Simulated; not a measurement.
# LaP: lattice vibrations and screening

The task, for LaP: relax the cell, relax to small forces and stress and compute the phonons at Γ and, if it has a gap, its response to an electric field.

Computed with an electronic-structure code (DFT PBE, scalar-relativistic, plane waves, PAW, unless a step's input says otherwise).

**Experimental background.**

From a printed reference work (data compilation, original work of 1954), for a bulk crystal of LaP: lattice constant a 6.013 Å.

The runs below try to reproduce these values; the comparison stands at the end.

**1. Starting point**

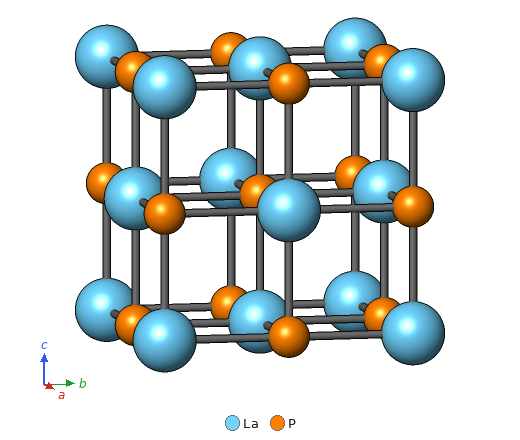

The starting structure, seen slightly off an axis (lanthanum blue, phosphorus orange). Atoms on the faces are drawn again on the opposite ones. The cell drawn here is the conventional one, which holds 4 of the cells typed in the input.

Structure file:

```cif
data_structure
_symmetry_space_group_name_H-M 'Fm-3m'
_symmetry_Int_Tables_number 225
_cell_length_a 6.0250
_cell_length_b 6.0250
_cell_length_c 6.0250
_cell_angle_alpha 90.000
_cell_angle_beta 90.000
_cell_angle_gamma 90.000
_cell_volume 218.71
loop_
_atom_site_label
_atom_site_type_symbol
_atom_site_symmetry_multiplicity
_atom_site_Wyckoff_symbol
_atom_site_fract_x
_atom_site_fract_y
_atom_site_fract_z
_atom_site_occupancy
La1 La 4 a 0.00000 0.00000 0.00000 1
P1 P 4 b 0.50000 0.00000 0.00000 1
```

Source of the structure: the Crystallography Open Database.

**2. A first look on a coarse mesh**

Input file input.yaml:

```yaml
crystal:
  lattice:
    - [0.0, 3.0125, 3.0125]
    - [3.0125, 0.0, 3.0125]
    - [3.0125, 3.0125, 0.0]
  atoms:
    - { symbol: La, position: [0.0, 0.0, 0.0] }
    - { symbol: P, position: [0.5, 0.5, 0.5] }
basis:
  ecutwfc: 420
kpoints:
  mp_grid: { grid: [6, 6, 6] }
hamiltonian:
  xc: pbe
scf:
  occupations: { method: gaussian, width: 0.1 }
output:
  forces: true
  stress: true
  eigenvalues: true
```

Started as:

```console
> dft run input.yaml --threads 1 --pin off --max-ram 2560MiB --backend cpu --events-out ev --progress --plain --runs-dir out
```

What it wrote, shortened:

```text
Warning: RAYON_NUM_THREADS=1 ignored (pool sized by the plan → 1); use --threads N
[...]
Pseudopotentials: kind: paw
Pseudopotential: La, paw, valence charge 11, recommended cutoff 420 eV (normal), La.paw
Pseudopotential: P, paw, valence charge 5, recommended cutoff 420 eV (normal), P.paw
Functional definition: PBE
[...]
Crystal: 2 atoms, lattice volume = 54.678 Å³
Basis set: ecut = 420 eV, 1067 PW (Γ), exchange–correlation on 60×60×60 points (8 copies of the dense FFT grid, shifted against one another)
Bands: 12, of which v1, the nominal top of the filled ones, is band 8 counted from 1 (7 counted from 0)
Symmetry: 48 space group operations
Space group: Fm-3m (ITA 225), of the structure as read, at distance tolerance 3.8e-5 Å
k-points: 16 of 216
[...]
SCF iter   1: F=—  HF=-7008.950438 eV  |F-HF|=—  |Δ(HF+E_count)|=         —  Δρ=1.04e-3  dr2=1.25e-3  ethr=1.77e-3  ⟨swp⟩=4.7  Hψ=997  notcnv=0
[...]
SCF iter   6: F=-7008.949271 eV  HF=-7008.949271 eV  |F-HF|=1.56e-8  |Δ(HF+E_count)|=   4.50e-8  Δρ=9.91e-6  dr2=3.63e-8  ethr=6.25e-10  ⟨swp⟩=5.9  Hψ=952  notcnv=0
[...]
SCF converged after 6 iterations
Free energy (F): -7008.949271 eV
[...]
E sigma→0 (E₀):  -7008.948706 eV
Entropy (-TS):   -0.001130 eV (-0.565 meV/atom)
Fermi energy:    8.994182 eV
[...]
--- Forces (eV/Å), atoms counted from 1 ---
  atom   1  La    -0.00000000    -0.00000000     0.00000000
  atom   2  P      0.00000000    -0.00000000     0.00000000
[...]
--- Stress (GPa, compression-positive) ---
        1.097040       0.000000      -0.000000
       -0.000000       1.097040      -0.000000
       -0.000000      -0.000000       1.097040
  P = ⅓ Tr σ = 1.0970 GPa (10.970 kbar)
--- Band table (eV; the first three rows and the last of 16) ---
  k-point 0: bands = ["-22.7711", "-6.2923", "-6.2923", "-6.2923", "-0.1874", "9.0659", "9.0659", "9.0659", "10.7743", "10.7743", "10.7743", "11.5948"]
[...]
```

Run time: 0.83 s. Hardware: 1 thread of an Arm CPU, shared host; peak memory 0.3 GiB.

Read-out: pressure 1.1 GPa, largest force 0.00 eV/Å, gap on this mesh none (metal). The gap decides the next run's mesh: 12×12×12 points.

**3. The relaxation**

input.yaml: that of step 2 with these lines changed.

```diff
@@ -11,3 +11,3 @@
 kpoints:
-  mp_grid: { grid: [6, 6, 6] }
+  mp_grid: { grid: [12, 12, 12] }
 hamiltonian:
@@ -20 +20,10 @@
   eigenvalues: true
+  write_density: true
+  write_potential: true
+  elf: true
+  volumetric_format: npy
+relax:
+  adjacent_minimum: "off"
+  f_tol: 0.005
+  max_steps: 80
+  cell: { stress_tol: 0.05 }
```

Started as:

```console
> dft run input.yaml --threads 1 --pin off --max-ram 2560MiB --backend cpu --events-out ev --progress --plain --runs-dir out
```

What it wrote, shortened:

```text
Warning: RAYON_NUM_THREADS=1 ignored (pool sized by the plan → 1); use --threads N
[...]
[... 4 set-up lines as earlier in the session ...]
[...]
Crystal: 2 atoms, lattice volume = 54.678 Å³
Basis set: ecut = 420 eV, 1067 PW (Γ), exchange–correlation on 60×60×60 points (8 copies of the dense FFT grid, shifted against one another)
Bands: 12, of which v1, the nominal top of the filled ones, is band 8 counted from 1 (7 counted from 0)
[... 2 set-up lines as earlier in the session ...]
k-points: 72 of 1728
[...]
SCF iter   1: F=—  HF=-7008.958595 eV  |F-HF|=—  |Δ(HF+E_count)|=         —  Δρ=1.02e-3  dr2=1.13e-3  ethr=1.77e-3  ⟨swp⟩=4.6  Hψ=4518  notcnv=0
[...]
  atom   2  P      0.00000000     0.00000000     0.00000000
[...]
--- Stress (GPa, compression-positive) ---
       -0.019395      -0.000000      -0.000000
       -0.000000      -0.019395      -0.000000
       -0.000000      -0.000000      -0.019395
  P = ⅓ Tr σ = -0.0194 GPa (-0.194 kbar)
--- Band table (eV; the first three rows and the last of 72) ---
  k-point 0: bands = ["-22.9884", "-6.5098", "-6.5098", "-6.5098", "-0.3229", "8.8989", "8.8989", "8.8989", "10.6133", "10.6133", "10.6133", "11.3843"]
[...]
--- Relaxed structure (3 steps of the walk, 2 accepted, 1 SCFs on fresh bases) ---
  F+E_penalty+E_count = -7008.95999626 eV   max|allowed force component| = 1.660e-30 eV/Å   (the final SCF, on the basis selected at the relaxed cell)
  cell:  # Å, volume = 55.4516 Å³
    - [0.0, 3.0266449196473335, 3.0266449196473335]
    - [3.0266449196473335, -6.114446439474708e-34, 3.0266449196473335]
    - [3.0266449196473335, 3.0266449196473335, 2.0381488131582358e-34]
  atoms:
    - { symbol: La, position: [1.1583606989199568e-47, -1.1583606989199568e-47, -1.2643544883636131e-47] }
    - { symbol: P, position: [0.5, 0.5, 0.5] }
```

Wall time 12 s (1 thread of an Arm CPU, shared host); peak memory 0.37 GiB.

The steps of the relaxation:

| step | energy from step 1 (eV/cell) | largest force component (eV/Å) | pressure (GPa) | volume (Å³) |
| --- | --- | --- | --- | --- |
| 1 | 0.0000 | 0.0000 | 1.02 | 54.68 |
| 2 | 0.0003 | 0.0000 | -1.02 | 56.25 |
| 3 | -0.0023 | 0.0000 | -0.02 | 55.45 |
| 4 | -0.0024 | 0.0000 | -0.02 | 55.45 |

Step 1 is the start. Step 4 repeats the geometry before it on a plane-wave basis chosen anew for that cell, so its energy is not comparable with the rows above. Step 2 was tried and not accepted.

Lengths and angles in the start's conventional setting:

|  | before | after | change |
| --- | --- | --- | --- |
| a (Å) | 6.025 | 6.053 | +0.5 % |
| b (Å) | 6.025 | 6.053 | +0.5 % |
| c (Å) | 6.025 | 6.053 | +0.5 % |
| volume (Å³/atom) | 27.34 | 27.73 | +1.4 % |
| shortest distance (Å) | 3.013 | 3.027 | +0.5 % |
| space group (0.01 Å) | Fm-3m | Fm-3m | same |

The run keeps the 48 symmetry operations of the start, so it could not have lowered the symmetry.

The maps below are laid out on the conventional cell.

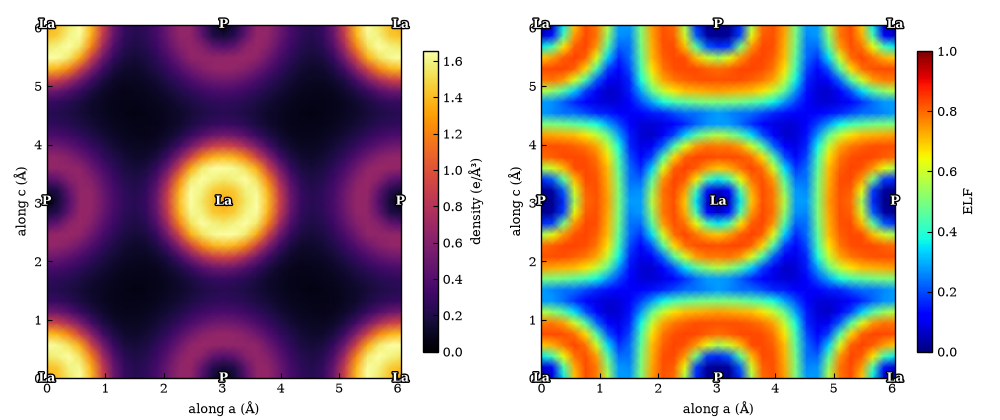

Density (left) and ELF (right) in the ac plane at y = 0.000 (fractional), which holds La and P. Only atoms in the plane are labelled. Both are smooth PAW fields of the valence electrons: close to the nuclei they are not physical.

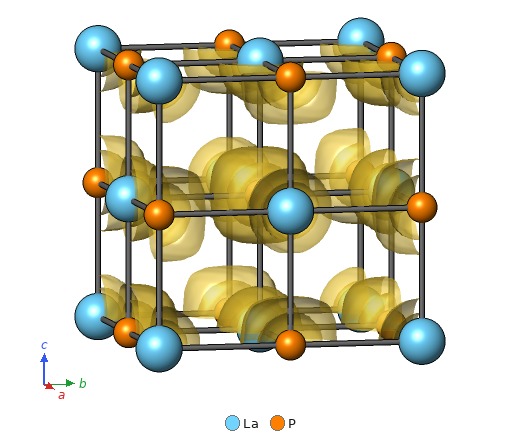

Surface of ELF = 0.78, a little under the main maxima, drawn in one cell.

Outside the cores ELF peaks at 0.84 in the shell around P, 1.0 Å from P.

**4. Relaxing to 0.001 eV/Å, with the smearing for a metal**

The response runs start from a cell at rest, found with their own mesh and filling of the bands.

Input file input.yaml:

```yaml
crystal:
  lattice:
    - [0.0, 3.0266449196, 3.0266449196]
    - [3.0266449196, 0.0, 3.0266449196]
    - [3.0266449196, 3.0266449196, 0.0]
  atoms:
    - { symbol: La, position: [0.0, 0.0, 0.0] }
    - { symbol: P, position: [0.5, 0.5, 0.5] }
basis:
  ecutwfc: 420
kpoints:
  mp_grid: { grid: [12, 12, 12] }
hamiltonian:
  xc: pbe
scf:
  occupations: { method: fermi_dirac, width: 0.15 }
output:
  forces: true
  stress: true
  eigenvalues: true
relax:
  adjacent_minimum: "off"
  f_tol: 0.001
  max_steps: 60
  cell: { stress_tol: 0.01 }
```

Started as:

```console
> dft run input.yaml --threads 1 --pin off --max-ram 2560MiB --backend cpu --events-out ev --progress --plain --runs-dir out
```

What it wrote, shortened:

```text
Warning: RAYON_NUM_THREADS=1 ignored (pool sized by the plan → 1); use --threads N
band count auto-derived: 13 (N_el = 16.0; filled up to band 8; 12 by the electrons, moments and atoms)
[...]
[... 4 set-up lines as earlier in the session ...]
[...]
Crystal: 2 atoms, lattice volume = 55.452 Å³
Basis set: ecut = 420 eV, 1067 PW (Γ), exchange–correlation on 60×60×60 points (8 copies of the dense FFT grid, shifted against one another)
Bands: 13, of which v1, the nominal top of the filled ones, is band 8 counted from 1 (7 counted from 0)
[... 2 set-up lines as earlier in the session ...]
k-points: 72 of 1728
[...]
--- Stress (GPa, compression-positive) ---
       -0.000255      -0.000000      -0.000000
       -0.000000      -0.000255      -0.000000
       -0.000000      -0.000000      -0.000255
  P = ⅓ Tr σ = -0.0003 GPa (-0.003 kbar)
--- Band table (eV; the first three rows and the last of 72) ---
  k-point 0: bands = ["-22.9684", "-6.4897", "-6.4897", "-6.4897", "-0.3203", "8.9062", "8.9062", "8.9062", "10.6268", "10.6268", "10.6268", "11.4024", "11.4556"]
[...]
--- Relaxed structure (3 steps of the walk, 2 accepted, 1 SCFs on fresh bases) ---
  F+E_penalty+E_count = -7008.96830320 eV   max|allowed force component| = 1.791e-30 eV/Å   (the final SCF, on the basis selected at the relaxed cell)
  cell:  # Å, volume = 55.3867 Å³
    - [-5.095372032895589e-35, 3.025463380089699, 3.025463380089699]
    - [3.025463380089699, 1.528611609868677e-34, 3.025463380089699]
    - [3.025463380089699, 3.025463380089699, 3.057223219737354e-34]
  atoms:
    - { symbol: La, position: [1.1454115383187233e-47, -1.0248419027062262e-47, -1.627690080768712e-47] }
    - { symbol: P, position: [0.5, 0.5, 0.5] }
```

Wall time 12 s (1 thread of an Arm CPU, shared host); peak memory 0.36 GiB.

Step by step:

| step | E - E(step 1) (eV/cell) | largest force component (eV/Å) | pressure (GPa) | volume (Å³) |
| --- | --- | --- | --- | --- |
| 1 | 0.0000 | 0.0000 | -0.08 | 55.45 |
| 2 | 0.0000 | 0.0000 | 0.09 | 55.32 |
| 3 | 0.0000 | 0.0000 | 0.00 | 55.39 |
| 4 | 0.0000 | 0.0000 | 0.00 | 55.39 |

Step 1 is the start. Step 4 repeats the geometry before it on a plane-wave basis chosen anew for that cell, so its energy is not comparable with the rows above. Step 2 was tried and not accepted.

Lengths and angles in the start's conventional setting:

|  | before | after | change |
| --- | --- | --- | --- |
| a (Å) | 6.053 | 6.051 | 0.0 % |
| b (Å) | 6.053 | 6.051 | 0.0 % |
| c (Å) | 6.053 | 6.051 | 0.0 % |
| volume (Å³/atom) | 27.73 | 27.69 | -0.1 % |
| shortest distance (Å) | 3.027 | 3.025 | 0.0 % |
| space group (0.01 Å) | Fm-3m | Fm-3m | same |

The run keeps the 48 symmetry operations of the start, so it could not have lowered the symmetry.

**5. Phonons at the zone centre**

Input file input.yaml:

```yaml
crystal:
  lattice:
    - [0.0, 3.0254633801, 3.0254633801]
    - [3.0254633801, 0.0, 3.0254633801]
    - [3.0254633801, 3.0254633801, 0.0]
  atoms:
    - { symbol: La, position: [0.0, 0.0, 0.0] }
    - { symbol: P, position: [0.5, 0.5, 0.5] }
basis:
  ecutwfc: 420
kpoints:
  mp_grid: { grid: [12, 12, 12] }
hamiltonian:
  xc: pbe
scf:
  occupations: { method: fermi_dirac, width: 0.15 }
output:
  eigenvalues: true
phonons:
  method: dfpt
  eigenvectors: true
```

Started as:

```console
> dft run input.yaml --threads 1 --pin off --max-ram 2560MiB --backend cpu --events-out ev --progress --plain --runs-dir out
```

What it wrote, shortened:

```text
Warning: RAYON_NUM_THREADS=1 ignored (pool sized by the plan → 1); use --threads N
band count auto-derived: 13 (N_el = 16.0; filled up to band 8; 12 by the electrons, moments and atoms)
[...]
[... 4 set-up lines as earlier in the session ...]
[...]
Crystal: 2 atoms, lattice volume = 55.387 Å³
Basis set: ecut = 420 eV, 1067 PW (Γ), exchange–correlation on 60×60×60 points (8 copies of the dense FFT grid, shifted against one another)
Bands: 13, of which v1, the nominal top of the filled ones, is band 8 counted from 1 (7 counted from 0)
[... 1 set-up line as earlier in the session ...]
k-points: 163 of 1728 (irreducible under 8 space group operations, time reversal used)
[...]
SCF converged after 8 iterations
Free energy (F): -7008.968303 eV
[...]
E sigma→0 (E₀):  -7008.956106 eV
Entropy (-TS):   -0.024395 eV (-12.198 meV/atom)
Fermi energy:    8.997355 eV
[...]
--- Band table (eV; the first three rows and the last of 163) ---
  k-point 0: bands = ["-22.9684", "-6.4897", "-6.4897", "-6.4897", "-0.3203", "8.9062", "8.9062", "8.9062", "10.6268", "10.6268", "10.6268", "11.4024", "11.4556"]
[...]
--- Phonons (Γ-DFPT): 2 representative perturbations + reference, on 163 of 1728 k-points (Σ response iterations 6) ---
  k mesh reduced under 8 symmetry operations, with k and −k counted as one. Each operation leaves every solved perturbation unchanged. A smaller set is not used because it would not reduce the number of displacements times k-points to solve
  ASR residual: 1.375e-4 → 0.000e0 eV/Å²; symmetrization residual: 4.297e-7 eV/Å²
  ASR residual per site (eV/Å²): 1.38e-4 2.97e-6
  Γ frequencies (cm⁻¹): 0.00 0.00 0.00 167.29 167.29 167.29
  non-analytic LO–TO correction: not included (Born effective charges unavailable; polar crystals: no LO–TO splitting at Γ)
```

Wall time 27 s (1 thread of an Arm CPU, shared host); peak memory 0.69 GiB.

The optical modes at Γ, the three translations left out (i: imaginary):

| cm⁻¹ | modes |
| --- | --- |
| 167 | 3 |

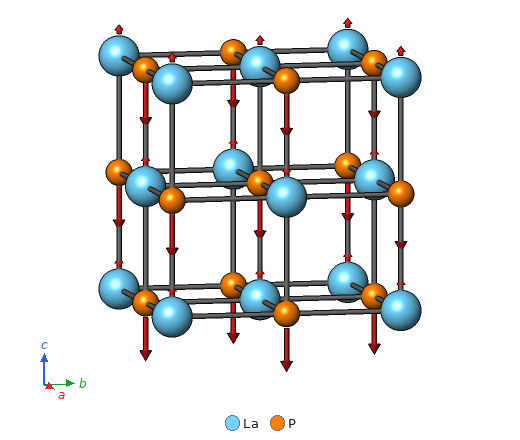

Displacements in the lowest optical mode (167 cm⁻¹), as red arrows in proportion to each atom's move. It is one member of a degenerate level, so its direction within the level is arbitrary.

**6. Outcome**

| quantity | value |
| --- | --- |
| relaxed cell (conventional) | a = 6.051 Å, b = 6.051 Å, c = 6.051 Å, α = 90.00°, β = 90.00°, γ = 90.00° |
| space group (0.01 Å) | Fm-3m (No. 225) |
| volume | 27.69 Å³/atom |
| optical modes at Γ | 167 cm⁻¹ |

**Reading.** The relaxed volume is 1.3 % larger than at the start. PBE usually gives cells somewhat too large. Measured lattice constant a of LaP: 6.013 Å (a printed reference work (data compilation, original work of 1954)). This calculation gives 6.051 Å (+0.6 %). That is the cell relaxed with PBE, without thermal expansion or zero-point motion. All optical modes at Γ are real, so no distortion that keeps the cell lowers the energy to second order; other wave vectors were not tested by this run. Spin-orbit coupling is left out, which matters for the bands of La. For a metal these values are sensitive to the k mesh.
